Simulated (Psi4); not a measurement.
**One shape, several levels: doublet [S2]+**

Wanted: a comparison of 6 runs (UBHLYP/cc-pVTZ, UM06-L/cc-pVTZ, UPBE/cc-pVTZ, UPBE0/cc-pVTZ, USVWN5/cc-pVTZ, UCCSD(T)/cc-pVTZ) of doublet [S2]+. 

The calculation is run with Psi4 1.11.

10 further runs of the same task are left out: 8 that didn't finish, 2 set aside as unsound or not needed.

**What is known from experiment.**

Reference works put the equilibrium bond length of gaseous S₂ at 1.889 Å [7] and, rounded, 1.89 Å [8]. The harmonic stretching constant is 725.68 cm⁻¹ for ³²S₂ [7], with 725.6 cm⁻¹ also tabulated [8]; both are harmonic constants, not observed fundamentals. For dissociation into two sulfur atoms, compilations give 102.6 kcal/mol at 298 K [4], a figure that recurs as the S–S bond energy [5], and a D₀ of 4.38 eV [6]. D₀ is counted from the lowest vibrational level to ground-state atoms. A well depth calculated without spin-orbit coupling should therefore exceed it by about 0.09 eV, half from zero-point energy and half from the spin-orbit splitting of the atoms. The compiled enthalpy of formation of the gas is 30.80 ± 0.2 kcal/mol at 0 K [1] and 31.02 kcal/mol at 298.15 K, the latter relative to rhombic sulfur [2]; a third table has 129.03 kJ/mol [3], which falls between them. These enthalpies involve the solid element as well as the molecule, so the dissociation energy is the more direct comparison for a molecular calculation.

The first ionisation energy is compiled as 9.36 eV [9] and 9.4 eV [8], while a photoelectron value of 9.38 eV is quoted from earlier work [10]. The compiled electron affinity is 1.66 eV [11]. Double ionisation was measured by electron-ion coincidence spectroscopy on an effusive vapour from heated HgS, with ion selection used to exclude mercury contamination [10]. Spectra taken at photon energies of 40.81 and 90 eV were very similar and place vertical double ionisation at 27.3 ± 0.8 eV, leading to the ¹Σg⁺ state formed by removing the two outermost πg electrons [10]. By comparison with calculations, the next two dication states were assigned as 1 ³Σu⁺, a weak shoulder with an energy of 28.8 ± 0.8 eV, and 1 ³Δu, a stronger peak near 30.0 ± 0.8 eV [10]. In the charge-separated channel, which yields S⁺ + S⁺, the most prominent feature lies at 30.9 ± 0.8 eV and was identified as 1 ³Πg [10]. The error ranges of neighbouring dication states overlap.

Sources

[1] a printed reference work, on enthalpies of formation of small gas molecules
[2] a printed reference work, on heats and free energies of formation of compounds
[3] a printed reference work, on thermochemical and exergy tables of inorganic chemicals
[4] a printed reference work, on bond dissociation energies of gaseous molecules
[5] a printed reference work, on lone pairs, electronegativity and diatomic bond energies
[6] a printed reference work, on spectroscopic constants of diatomic molecules
[7] a printed reference work, on spectroscopic constants of diatomic molecules
[8] a printed reference work, on atomic polarizabilities and spectroscopic constants of diatomic molecules
[9] a printed reference work, on ionic radii, ionisation potentials and electron affinities
[10] "An experimental and theoretical characterization of the electronic structure of doubly ionised disulfur" (2022, doi:10.1038/s41598-022-16327-8)
[11] a printed reference work, on molecular dipole moments, polarizabilities and electron affinities

The runs below aren't set against these values.

## (1) The structure to begin with

The species is [S2]+ (2 atoms), meant as a doublet with charge +1. As SMILES of the parent species, `S=S`. The bond length is the one measured for the parent species. That shape belongs to the parent species and isn't relaxed for this state.

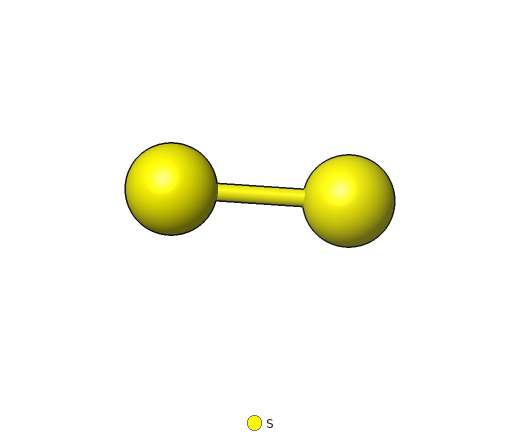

Viewed from a chosen angle; sulfur yellow.

## (2) Energy and gradient at UBHLYP/cc-pVTZ (run 1)

The input, s2.py:

```python
import psi4

psi4.set_memory(1600000000)
psi4.set_num_threads(1)
psi4.core.set_output_file('psi4.out', False)

geom = psi4.geometry("""
1 2
S      0.000000     0.000000     0.000000
S      0.000000     0.000000     1.889200
units angstrom
symmetry c1
""")

psi4.set_options({
    'basis': 'cc-pVTZ',
    'reference': 'uks',
    'puream': True,
    'e_convergence': 1e-09,
    'd_convergence': 1e-08,
    'scf_type': 'pk',
    'dft_radial_points': 99,
    'dft_spherical_points': 590,
    'maxiter': 100,
})

E, wfn = psi4.gradient("bhhlyp", molecule=geom, return_wfn=True)
psi4.oeprop(wfn, "MAYER_INDICES", "LOWDIN_CHARGES", "WIBERG_LOWDIN_INDICES")
print('gradient / Eh bohr^-1')
print(E.np.round(6))
print(f'energy = {wfn.energy():.10f} Eh')
```

The run is started by

```
$ python s2.py
```

psi4.out:

```text
[...]
  Running in c1 symmetry.
[...]
  Nuclear repulsion =   71.707265472962106
[...]
  Multiplicity = 2
[...]
  Nalpha       = 16
  Nbeta        = 15
[...]
    Number of basis functions: 68
[...]
   @UKS iter   1:  -796.02967825261783    8.92877e-02   2.40195e-03 DIIS/ADIIS
[...]
   @UKS iter   9:  -796.04229800186693   -1.08002e-11   8.31830e-09 DIIS
[...]
   @S^2 Observed:                7.599995726E-01
[...]
  @UKS Final Energy:  -796.04229800186693
   => Energetics <=
    Nuclear Repulsion Energy =             71.7072654729621064
    One-Electron Energy =               -1232.1055333005679131
    Two-Electron Energy =                 390.4983022969107083
    DFT Exchange-Correlation Energy =     -26.1423324711718195
    Empirical Dispersion Energy =           0.0000000000000000
    VV10 Nonlocal Energy =                  0.0000000000000000
    Total Energy =                       -796.0422980018670387
[...]
  -Total Gradient:
     Atom            X                  Y                   Z
    ------   -----------------  -----------------  -----------------
       1       -0.000000000000    -0.000000000000    -0.062508101090
       2        0.000000000000    -0.000000000000     0.062508101090
[...]
```

On the terminal:

```text
gradient / Eh bohr^-1
[[-0.       -0.       -0.062508]
 [ 0.       -0.        0.062508]]
energy = -796.0422980019 Eh
```

Run time: 24 s. Hardware: 1 thread of AMD EPYC 7R43 (Zen 3), shared host; peak memory 0.63 GiB.

## (3) Energy and gradient at UM06-L/cc-pVTZ (run 2)

The input, calc.dat:

```
memory 1.6 GB

molecule geom {
  1 2
  S      0.000000     0.000000     0.000000
  S      0.000000     0.000000     1.889200
  symmetry c1
  no_reorient
  no_com
}

set globals {
  reference            uks
  puream               true
  e_convergence        1e-09
  d_convergence        1e-08
  scf_type             pk
  dft_radial_points    99
  dft_spherical_points 590
  maxiter              100
}

e_tot, wfn = gradient("m06-l/cc-pVTZ", return_wfn=True)
oeprop(wfn, "MULLIKEN_CHARGES", "QUADRUPOLE", "DIPOLE")
print_variables()
```

The run is started by

```
$ psi4 -n 1 calc.dat calc.out
```

calc.out:

```text
[...]
  Running in c1 symmetry.
[...]
  Nuclear repulsion =   71.707265472962106
[...]
  Multiplicity = 2
[...]
  Nalpha       = 16
  Nbeta        = 15
[...]
    Number of basis functions: 68
[...]
   @UKS iter   1:  -796.03217435987608    1.77791e-01   3.11670e-03 ADIIS/DIIS
[...]
   @UKS iter   9:  -796.04280558622577   -7.95808e-13   2.53258e-09 DIIS
[...]
   @S^2 Observed:                7.530553459E-01
[...]
  @UKS Final Energy:  -796.04280558622577
   => Energetics <=
    Nuclear Repulsion Energy =             71.7072654729621064
    One-Electron Energy =               -1232.4951739420023387
    Two-Electron Energy =                 415.7653266500623204
    DFT Exchange-Correlation Energy =     -51.0202237672478134
    Empirical Dispersion Energy =           0.0000000000000000
    VV10 Nonlocal Energy =                  0.0000000000000000
    Total Energy =                       -796.0428055862257679
[...]
  -Total Gradient:
     Atom            X                  Y                   Z
    ------   -----------------  -----------------  -----------------
       1       -0.000000000000     0.000000000000    -0.044843739181
       2        0.000000000000     0.000000000000     0.044843739182
[...]
  Mulliken Charges: (a.u.)
   Center  Symbol    Alpha    Beta     Spin     Total
       1     S     8.00000  7.50000  0.50000  0.50000
       2     S     8.00000  7.50000  0.50000  0.50000
   Total alpha = 16.00000, Total beta = 15.00000, Total charge =  1.00000
  Variable Map:
  ----------------------------------------------------------------------------
  "CURRENT ENERGY"              =>    -796.042805586226
  "CURRENT REFERENCE ENERGY"    =>    -796.042805586226
  "DD SOLVATION ENERGY"         =>       0.000000000000
  "DFT FUNCTIONAL TOTAL ENERGY" =>    -796.042805586226
[...]
```

It took 35 s on 1 thread of AMD EPYC 7R43 (Zen 3), shared host; peak memory 0.94 GiB.

Run 3 isn't shown in full; the table further down has it.

## (4) A single-point energy at UPBE0/cc-pVTZ (run 4)

The input, s2.xyz:

```xyz
2
S2
S      0.000000     0.000000     0.000000
S      0.000000     0.000000     1.889200
```

The input, s2.py:

```python
import psi4

psi4.set_memory('1600 MB')
psi4.set_num_threads(1)
psi4.core.set_output_file('run.log', False)

with open('s2.xyz') as f:
    atoms = ''.join(f.readlines()[2:])
geom = psi4.geometry('1 2\n' + atoms + 'symmetry c1\nno_reorient\nno_com')

options = {'reference': 'uks', 'puream': True, 'e_convergence': 1e-09, 'd_convergence': 1e-08, 'scf_type': 'pk', 'dft_radial_points': 99, 'dft_spherical_points': 590, 'maxiter': 100}
psi4.set_options(options)

result, w = psi4.energy("pbe0/cc-pVTZ", return_wfn=True)
print(f'pbe0/cc-pVTZ energy: {result:.10f} Eh')
for k, v in sorted(psi4.core.scalar_variables().items()):
    print(f'{k:45s} {v:18.10f}')
```

The run is started by

```
$ python s2.py
```

run.log:

```text
[...]
  Running in c1 symmetry.
[...]
  Nuclear repulsion =   71.707265472962106
[...]
  Multiplicity = 2
[...]
  Nalpha       = 16
  Nbeta        = 15
[...]
    Number of basis functions: 68
[...]
   @UKS iter   1:  -795.76217232224963    1.53123e-01   2.58041e-03 ADIIS/DIIS
[...]
   @UKS iter   9:  -795.77022392451283   -1.93268e-12   2.57491e-09 DIIS
[...]
   @S^2 Observed:                7.558592292E-01
[...]
  @UKS Final Energy:  -795.77022392451283
   => Energetics <=
    Nuclear Repulsion Energy =             71.7072654729621064
    One-Electron Energy =               -1232.1083168515372108
    Two-Electron Energy =                 402.9101530318258142
    DFT Exchange-Correlation Energy =     -38.2793255777635792
    Empirical Dispersion Energy =           0.0000000000000000
    VV10 Nonlocal Energy =                  0.0000000000000000
    Total Energy =                       -795.7702239245129476
[...]
 Multipole Moments:
 ------------------------------------------------------------------------------------
     Multipole            Electronic (a.u.)      Nuclear  (a.u.)        Total (a.u.)
 ------------------------------------------------------------------------------------
 L = 1.  Multiply by 2.5417464519 to convert [e a0] to [Debye]
 Dipole X            :          0.0000000            0.0000000            0.0000000
 Dipole Y            :          0.0000000            0.0000000            0.0000000
 Dipole Z            :        -55.3360942           57.1211295            1.7850353
 Magnitude           :                                                    1.7850353
[...]
```

Standard output:

```text
pbe0/cc-pVTZ energy: -795.7702239245 Eh
CURRENT ENERGY                                   -795.7702239245
CURRENT REFERENCE ENERGY                         -795.7702239245
DD SOLVATION ENERGY                                 0.0000000000
DFT FUNCTIONAL TOTAL ENERGY                      -795.7702239245
DFT TOTAL ENERGY                                 -795.7702239245
DFT VV10 ENERGY                                     0.0000000000
DFT XC ENERGY                                     -38.2793255778
GRID ELECTRONS ALPHA                               16.0000001171
GRID ELECTRONS BETA                                15.0000001129
GRID ELECTRONS TOTAL                               31.0000002300
NUCLEAR REPULSION ENERGY                           71.7072654730
ONE-ELECTRON ENERGY                             -1232.1083168515
PCM POLARIZATION ENERGY                             0.0000000000
PE ENERGY                                           0.0000000000
SCF ITERATION ENERGY                             -795.7702239245
SCF ITERATIONS                                      9.0000000000
SCF TOTAL ENERGY                                 -795.7702239245
TWO-ELECTRON ENERGY                               402.9101530318
XC GRID RADIAL POINTS                              99.0000000000
XC GRID SPHERICAL POINTS                          590.0000000000
XC GRID TOTAL POINTS                           105808.0000000000
```

It took 11 s on 1 thread of AMD EPYC 7R43 (Zen 3), shared host; peak memory 0.63 GiB.

Run 5 isn't shown in full; the table further down has it.

## (5) A single-point energy at UCCSD(T)/cc-pVTZ (run 6)

s2.xyz is that of step 4.

The input, calc.py:

```python
import psi4

psi4.set_memory('1600 MB')
psi4.set_num_threads(1)
psi4.core.set_output_file('psi4.out', False)

with open('s2.xyz') as f:
    atoms = ''.join(f.readlines()[2:])
m = psi4.geometry('1 2\n' + atoms + 'symmetry c1')

options = {'reference': 'uhf', 'puream': True, 'e_convergence': 1e-09, 'd_convergence': 1e-08, 'scf_type': 'pk', 'num_frozen_docc': 10, 'maxiter': 100}
psi4.set_options(options)

E = psi4.energy('ccsd(t)/cc-pVTZ')
print(f'ccsd(t)/cc-pVTZ energy: {E:.10f} Eh')
```

The run is started by

```
$ python calc.py
```

psi4.out:

```text
[...]
  Running in c1 symmetry.
[...]
  Nuclear repulsion =   71.707265472962106
[...]
  Multiplicity = 2
[...]
  Nalpha       = 16
  Nbeta        = 15
[...]
    Number of basis functions: 68
[...]
   @UHF iter   1:  -794.70551821564231   -3.83127e-02   3.19291e-03 ADIIS/DIIS
[...]
   @UHF iter  11:  -794.74707320670905   -4.43379e-12   3.02658e-09 DIIS
[...]
   @S^2 Observed:                7.779104089E-01
[...]
  @UHF Final Energy:  -794.74707320670905
   => Energetics <=
    Nuclear Repulsion Energy =             71.7072654729621064
    One-Electron Energy =               -1231.6827858414089860
    Two-Electron Energy =                 365.2284471617379040
    Total Energy =                       -794.7470732067090466
  UHF NO Occupations:
  HONO-2 :   14  A 1.9974156
  HONO-1 :   15  A 1.9908352
[...]
 Multipole Moments:
 ------------------------------------------------------------------------------------
     Multipole            Electronic (a.u.)      Nuclear  (a.u.)        Total (a.u.)
 ------------------------------------------------------------------------------------
 L = 1.  Multiply by 2.5417464519 to convert [e a0] to [Debye]
 Dipole X            :         -0.0000000            0.0000000           -0.0000000
 Dipole Y            :         -0.0000000            0.0000000           -0.0000000
 Dipole Z            :          0.0000000            0.0000000            0.0000000
 Magnitude           :                                                    0.0000000
[...]
      * MP2 total energy                      = -795.069665854584855
[...]
      * CCSD total energy                     = -795.090294363233284
[...]
      * CCSD(T) total energy                     = -795.113400678282460
```

On the terminal:

```text
ccsd(t)/cc-pVTZ energy: -795.1134006783 Eh
```

Run time: 30 s. Hardware: 1 thread of AMD EPYC 7R43 (Zen 3), shared host; peak memory 0.42 GiB.

## (6) The series

```csv
run,level,task,density convergence threshold,energy (Eh),HOMO energy (eV),LUMO energy (eV),⟨S²⟩,wall time
1,UBHLYP/cc-pVTZ,gradient,1e-08,-796.042298,-15.86,-11.28,0.760,24 s
2,UM06-L/cc-pVTZ,gradient,1e-08,-796.042806,-13.25,-13.10,0.753,35 s
3,UPBE/cc-pVTZ,gradient,1e-08,-795.720160,-13.26,-13.19,0.753,29 s
4,UPBE0/cc-pVTZ,energy,1e-08,-795.770224,-14.65,-12.33,0.756,11 s
5,USVWN5/cc-pVTZ,gradient,1e-06,-793.326249,-13.25,–,0.751,27 s
6,UCCSD(T)/cc-pVTZ,energy,1e-08,-795.113401,-18.05,-8.73,0.778,30 s
```

## (7) Outcome

| quantity | value |
| --- | --- |
| run 6: total energy | -795.11340 Eh |
| run 6: HOMO energy (Hartree–Fock orbitals) (highest over α and β) | -18.05 eV |
| run 6: LUMO energy (Hartree–Fock orbitals) (lowest over α and β) | -8.73 eV |
| run 6: correlation energy (10 core orbitals frozen) | -366.3 mEh |
| run 6: (T) correction | -23.11 mEh |
| run 6: ⟨S²⟩ of the reference determinant | 0.778 |
| run 6: T1 diagnostic | 0.027 |

Totals of different functionals can't be ranked against each other. All runs together took 2.6 min, the longest 35 s.
